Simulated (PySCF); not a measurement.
# OsO4 (SMILES [O]=[Os](=[O])(=[O])=[O]): levels of theory compared

We compute a comparison of 6 runs (HF/def2-SVP, PBE0/def2-SVP, wB97X/def2-SVP, BP86/def2-TZVP, PBE0/def2-TZVP, CCSD(T)/def2-SVP) of OsO4. Input form: a Python script.

The calculation is run with PySCF 2.14.0.

1 further run of the same task is left out (set aside as unsound or not needed).

**Experimental background.**

OsO₄ is a tetrahedral molecule of formally d⁰ osmium(VIII) bound to four equivalent oxygen atoms, with an Os–O bond length of 1.712 Å in a compiled value from gas electron diffraction [4].

With no d electrons left on the metal in this formal picture, the outermost occupied orbitals are mainly O 2p. Synchrotron photoelectron spectroscopy of the vapour over solid OsO₄ at 297 K places the first band, A, from the 1t₁ orbital, at 12.37 eV [3]. Bands B and C follow at 13.14 and 13.54 eV, and band D, from 2a₁, at 14.67 eV [3]. B and C both arise from the 3t₂ orbital: they are the U′ and E″ components of the ²T₂ ion state, split by 0.40 eV through spin–orbit coupling [3]. A calculation without spin–orbit coupling gives a single 3t₂ ionisation, to be compared with a point between B and C that lies nearer B, because the U′ component is fourfold degenerate and E″ only twofold.

Compiled photoelectron values put the first ionisation at 12.3 eV [1] and 12.35 eV [2], and the next two at 13.1 and 13.5 eV [1]. These last two match bands B and C, and so should not be assigned to two different orbitals.

Deeper levels were measured on the same vapour with 80 eV photons, as ionisation energies against vacuum. A band centred at 30.85 eV is assigned mainly to O 2s, possibly broken up by many-body effects [3], so a single orbital energy may not represent it well. The sharp Os 4f₇/₂ and 4f₅/₂ peaks lie at 64.65 and 67.37 eV, a separation of 2.72 eV [3]. On either side of them are Os 5p₃/₂ at 58.80 eV and 5p₁/₂ at 71.98 eV, both broadened by Coster–Kronig decay [3].

Two compiled values describe the response of the whole molecule. The average dipole polarizability of the ground state is 8.17 × 10⁻²⁴ cm³ [6]; tetrahedral symmetry makes the tensor isotropic, so any diagonal component may be compared with it. The proton affinity is 676.9 kJ/mol [5], an enthalpy rather than a difference of electronic energies.

Sources

[1] a printed reference work, on electronic spectra of transition-metal halide and oxide molecules
[2] a printed reference work, on photoelectron spectra of gaseous metal halides and oxides
[3] "Photoionization Dynamics of the Tetraoxo Complexes OsO4 and RuO4" (2020, doi:10.1021/acs.inorgchem.0c00683)
[4] a printed reference work, on gas-phase molecular structures of inorganic molecules
[5] a printed reference work, on gas-phase proton affinities of small molecules
[6] a printed reference work, on average electric dipole polarizabilities of molecules

This is context; the session makes no direct comparison.

## 1. Starting point

The species is OsO4 (5 atoms), meant as a singlet with charge 0. As SMILES, `[O]=[Os](=[O])(=[O])=[O]`. Geometry: relaxed at PBE0-D4/def2-TZVP.

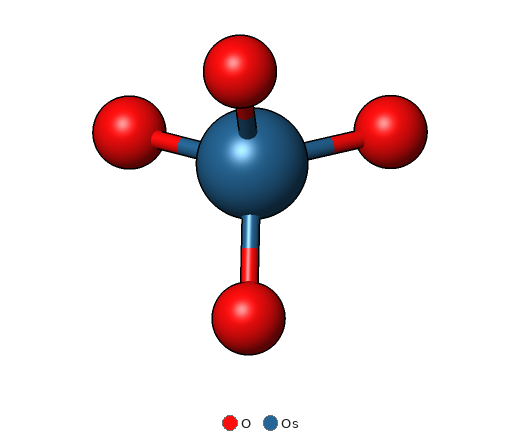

The structure, seen from a chosen angle (oxygen red, osmium blue).

## 2. Energy and gradient at HF/def2-SVP (core potential) (run 1)

The input, input.py:

```python
# [O]=[Os](=[O])(=[O])=[O]
from pyscf import gto

system = gto.Mole()
system.atom = [
    ('O', (-0.891820, -0.135090, 1.429830)),
    ('Os', (-0.000000, 0.000000, 0.000000)),
    ('O', (1.432030, -0.887020, 0.143110)),
    ('O', (-0.909910, -0.603230, -1.290800)),
    ('O', (0.369690, 1.625340, -0.282130)),
]
system.charge = 0
system.ecp = {'Os': 'def2-svp'}
system.max_memory = 1860
system.verbose = 4
system.basis = 'def2-svp'
system.build()

mf = system.RHF()
mf.conv_tol = 1e-10
mf.kernel()
if not mf.converged:
    mf = mf.newton().run(mf.mo_coeff, mf.mo_occ)

energy = mf.e_tot
print('E = %.10f Eh' % energy)
grad = mf.nuc_grad_method().kernel()
mf.analyze()
```

Run with:

```sh
$ OMP_NUM_THREADS=1 python input.py
```

The log of the run:

```text
PySCF version 2.14.0

[... 87 lines left out ...]
MO #3   energy= -20.6785747383952  occ= 2
[... 16 lines left out ...]
MO #20  energy= -0.565685993923418 occ= 2
[... 16 lines left out ...]
MO #37  energy= 0.49904495590728   occ= 0
[... 16 lines left out ...]
MO #54  energy= 1.36068933427486   occ= 0
[... 16 lines left out ...]
MO #71  energy= 2.87895862491238   occ= 0
[... 16 lines left out ...]
MO #88  energy= 433.447694656291   occ= 0
[... 96 lines left out ...]
Dipole moment(X, Y, Z, Debye):  0.00002, -0.00001, -0.00004
```

It took 17 s on 1 thread of Intel Xeon at 2.50GHz (Skylake/Cascade Lake), shared host; peak memory 0.18 GiB.

## 3. Energy and gradient at PBE0/def2-SVP (core potential) (run 2)

The input, calc.py:

```python
# [O]=[Os](=[O])(=[O])=[O]
import pyscf.grad
from pyscf import gto, dft

mol = gto.Mole()
mol.atom = '''
O       -0.891820      -0.135090       1.429830
Os       0.000000       0.000000       0.000000
O        1.432030      -0.887020       0.143110
O       -0.909910      -0.603230      -1.290800
O        0.369690       1.625340      -0.282130
'''
mol.charge = 0
mol.ecp = {'Os': 'def2-svp'}
mol.basis = 'def2-svp'
mol.verbose = 3
mol.max_memory = 1860
mol.build()

mf = dft.RKS(mol, xc='pbe0')
mf.grids.level = 5
mf.conv_tol = 1e-10
mf.kernel()
if not mf.converged:
    mf = mf.newton().run(mf.mo_coeff, mf.mo_occ)

e_final = mf.e_tot
print(f'total energy: {e_final:.8f} hartree')
grad = mf.Gradients().kernel()
mf.analyze()
```

Run with:

```sh
$ OMP_NUM_THREADS=1 python calc.py
```

The log of the run:

```text
converged SCF energy = -391.012269252637
[... 22 lines left out ...]
MO #13  energy= -0.572277557300015 occ= 2
[... 14 lines left out ...]
MO #28  energy= -0.0652312814433237 occ= 0
[... 14 lines left out ...]
MO #43  energy= 0.942877158012336  occ= 0
[... 14 lines left out ...]
MO #58  energy= 1.29276212173601   occ= 0
[... 14 lines left out ...]
MO #73  energy= 2.62249189924657   occ= 0
[... 14 lines left out ...]
MO #88  energy= 433.443942425916   occ= 0
[... 6 lines left out ...]
Dipole moment(X, Y, Z, Debye): -0.00014, -0.00008, -0.00002
```

It took 46 s on 1 thread of Intel Xeon at 2.50GHz (Skylake/Cascade Lake), shared host; peak memory 0.86 GiB.

Run 3 isn't shown in full; the table further down has it.

## 4. Energy and forces at BP86/def2-TZVP (core potential) (run 4)

The input, job.py:

```python
# [O]=[Os](=[O])(=[O])=[O]
import pyscf.grad
from pyscf import gto, dft

mol = gto.M(
    atom='''
O   -0.891820  -0.135090   1.429830
Os   0.000000   0.000000   0.000000
O    1.432030  -0.887020   0.143110
O   -0.909910  -0.603230  -1.290800
O    0.369690   1.625340  -0.282130
''',
    basis='def2-tzvp',
    max_memory=1860,
    spin=0,
    ecp={'Os': 'def2-svp'},
    charge=0,
    verbose=3,
)

calc0 = dft.RKS(mol)
calc0.xc = 'bp86'
calc0.grids.level = 5
calc0.conv_tol = 1e-10
calc0.kernel()
if not calc0.converged:
    calc0 = calc0.newton().run(calc0.mo_coeff, calc0.mo_occ)

e_final = calc0.e_tot
print(f'total energy: {e_final:.8f} hartree')
grad = calc0.Gradients().kernel()
calc0.analyze()
```

Run with:

```sh
$ OMP_NUM_THREADS=1 python job.py
```

The log of the run:

```text
converged SCF energy = -391.946458843093
[... 33 lines left out ...]
MO #24  energy= -0.333689957002488 occ= 2
[... 27 lines left out ...]
MO #52  energy= 0.56909851203852   occ= 0
[... 27 lines left out ...]
MO #80  energy= 1.85861185372986   occ= 0
[... 27 lines left out ...]
MO #108 energy= 4.89089639866233   occ= 0
[... 27 lines left out ...]
MO #136 energy= 6.00159400168528   occ= 0
[... 27 lines left out ...]
MO #164 energy= 438.724636054501   occ= 0
[... 6 lines left out ...]
Dipole moment(X, Y, Z, Debye):  0.00001, -0.00001, -0.00003
```

It took 2.9 min on 1 thread of Intel Xeon at 2.50GHz (Skylake/Cascade Lake), shared host; peak memory 2.1 GiB.

Run 5 isn't shown in full; the table further down has it.

## 5. A single-point energy at CCSD(T)/def2-SVP (core potential) (run 6)

The input, job.py:

```python
# [O]=[Os](=[O])(=[O])=[O]
from pyscf import gto, scf, cc

mol = gto.Mole()
mol.atom = '''
O   -0.891820  -0.135090   1.429830
Os   0.000000   0.000000   0.000000
O    1.432030  -0.887020   0.143110
O   -0.909910  -0.603230  -1.290800
O    0.369690   1.625340  -0.282130
'''
mol.ecp = {'Os': 'def2-svp'}
mol.verbose = 4
mol.max_memory = 1860
mol.basis = 'def2-svp'
mol.charge = 0
mol.spin = 0
mol.build()

hf = scf.RHF(mol)
hf.conv_tol = 1e-10
hf.kernel()
if not hf.converged:
    hf = hf.newton().run(hf.mo_coeff, hf.mo_occ)

mycc = cc.CCSD(hf, frozen=4)
mycc.kernel()
e_t = mycc.ccsd_t()
e_final = mycc.e_tot + e_t
print('E = %.10f Eh' % e_final)
dip = hf.dip_moment()
pop, q = hf.mulliken_pop()
```

Run with:

```sh
$ OMP_NUM_THREADS=1 python job.py
```

The log of the run:

```text
PySCF version 2.14.0

[... 63 lines left out ...]
converged SCF energy = -388.845086419414
[... 12 lines left out ...]
Init t2, MP2 energy = -390.257929462983  E_corr(MP2) -1.41284304356958
[... 16 lines left out ...]
CCSD converged
[... 3 lines left out ...]
Dipole moment(X, Y, Z, Debye):  0.00002, -0.00001, -0.00004
[... 94 lines left out ...]
charge of    4O =     -0.46774
```

Run time: 1.9 min. Hardware: 1 thread of Intel Xeon at 2.50GHz (Skylake/Cascade Lake), shared host; peak memory 0.59 GiB.

## 6. Overview of the runs

```tsv
run	level	integration grid	task	energy (Eh)	dipole moment (D) of the reference	HOMO energy (eV)	LUMO energy (eV)	wall time
1	HF/def2-SVP (core potential)	–	gradient	-388.845086	0.00	-14.77	-1.55	17 s
2	PBE0/def2-SVP (core potential)	5	gradient	-391.012269	0.00	-10.63	-4.26	46 s
3	wB97X/def2-SVP (core potential)	5	gradient	-391.244972	0.00	-12.96	-2.18	62 s
4	BP86/def2-TZVP (core potential)	5	gradient	-391.946459	0.00	-9.08	-4.84	2.9 min
5	PBE0/def2-TZVP (core potential)	5	gradient	-391.412427	0.00	-10.56	-4.20	2.3 min
6	CCSD(T)/def2-SVP (core potential)	–	energy	-390.157887	0.00	-14.77	-1.55	1.9 min
```

## 7. What came out

```
                                          quantity          value
                               run 6: total energy  -390.15789 Eh
       run 6: dipole moment (Hartree–Fock density)         0.00 D
        run 6: HOMO energy (Hartree–Fock orbitals)      -14.77 eV
        run 6: LUMO energy (Hartree–Fock orbitals)       -1.55 eV
      run 6: HOMO–LUMO gap (Hartree–Fock orbitals)       13.22 eV
run 6: correlation energy (4 core orbitals frozen)    -1312.8 mEh
                             run 6: (T) correction     -91.72 mEh
                              run 6: T1 diagnostic          0.025
```

What this shows: Over runs 1, 2, 3, 4, 5 the HOMO–LUMO gap runs from 4.24 eV (BP86/def2-TZVP) to 13.22 eV (HF/def2-SVP). The two ends differ in method and basis. Totals of different functionals can't be ranked against each other. All runs together took 9.2 min, the longest 2.9 min.
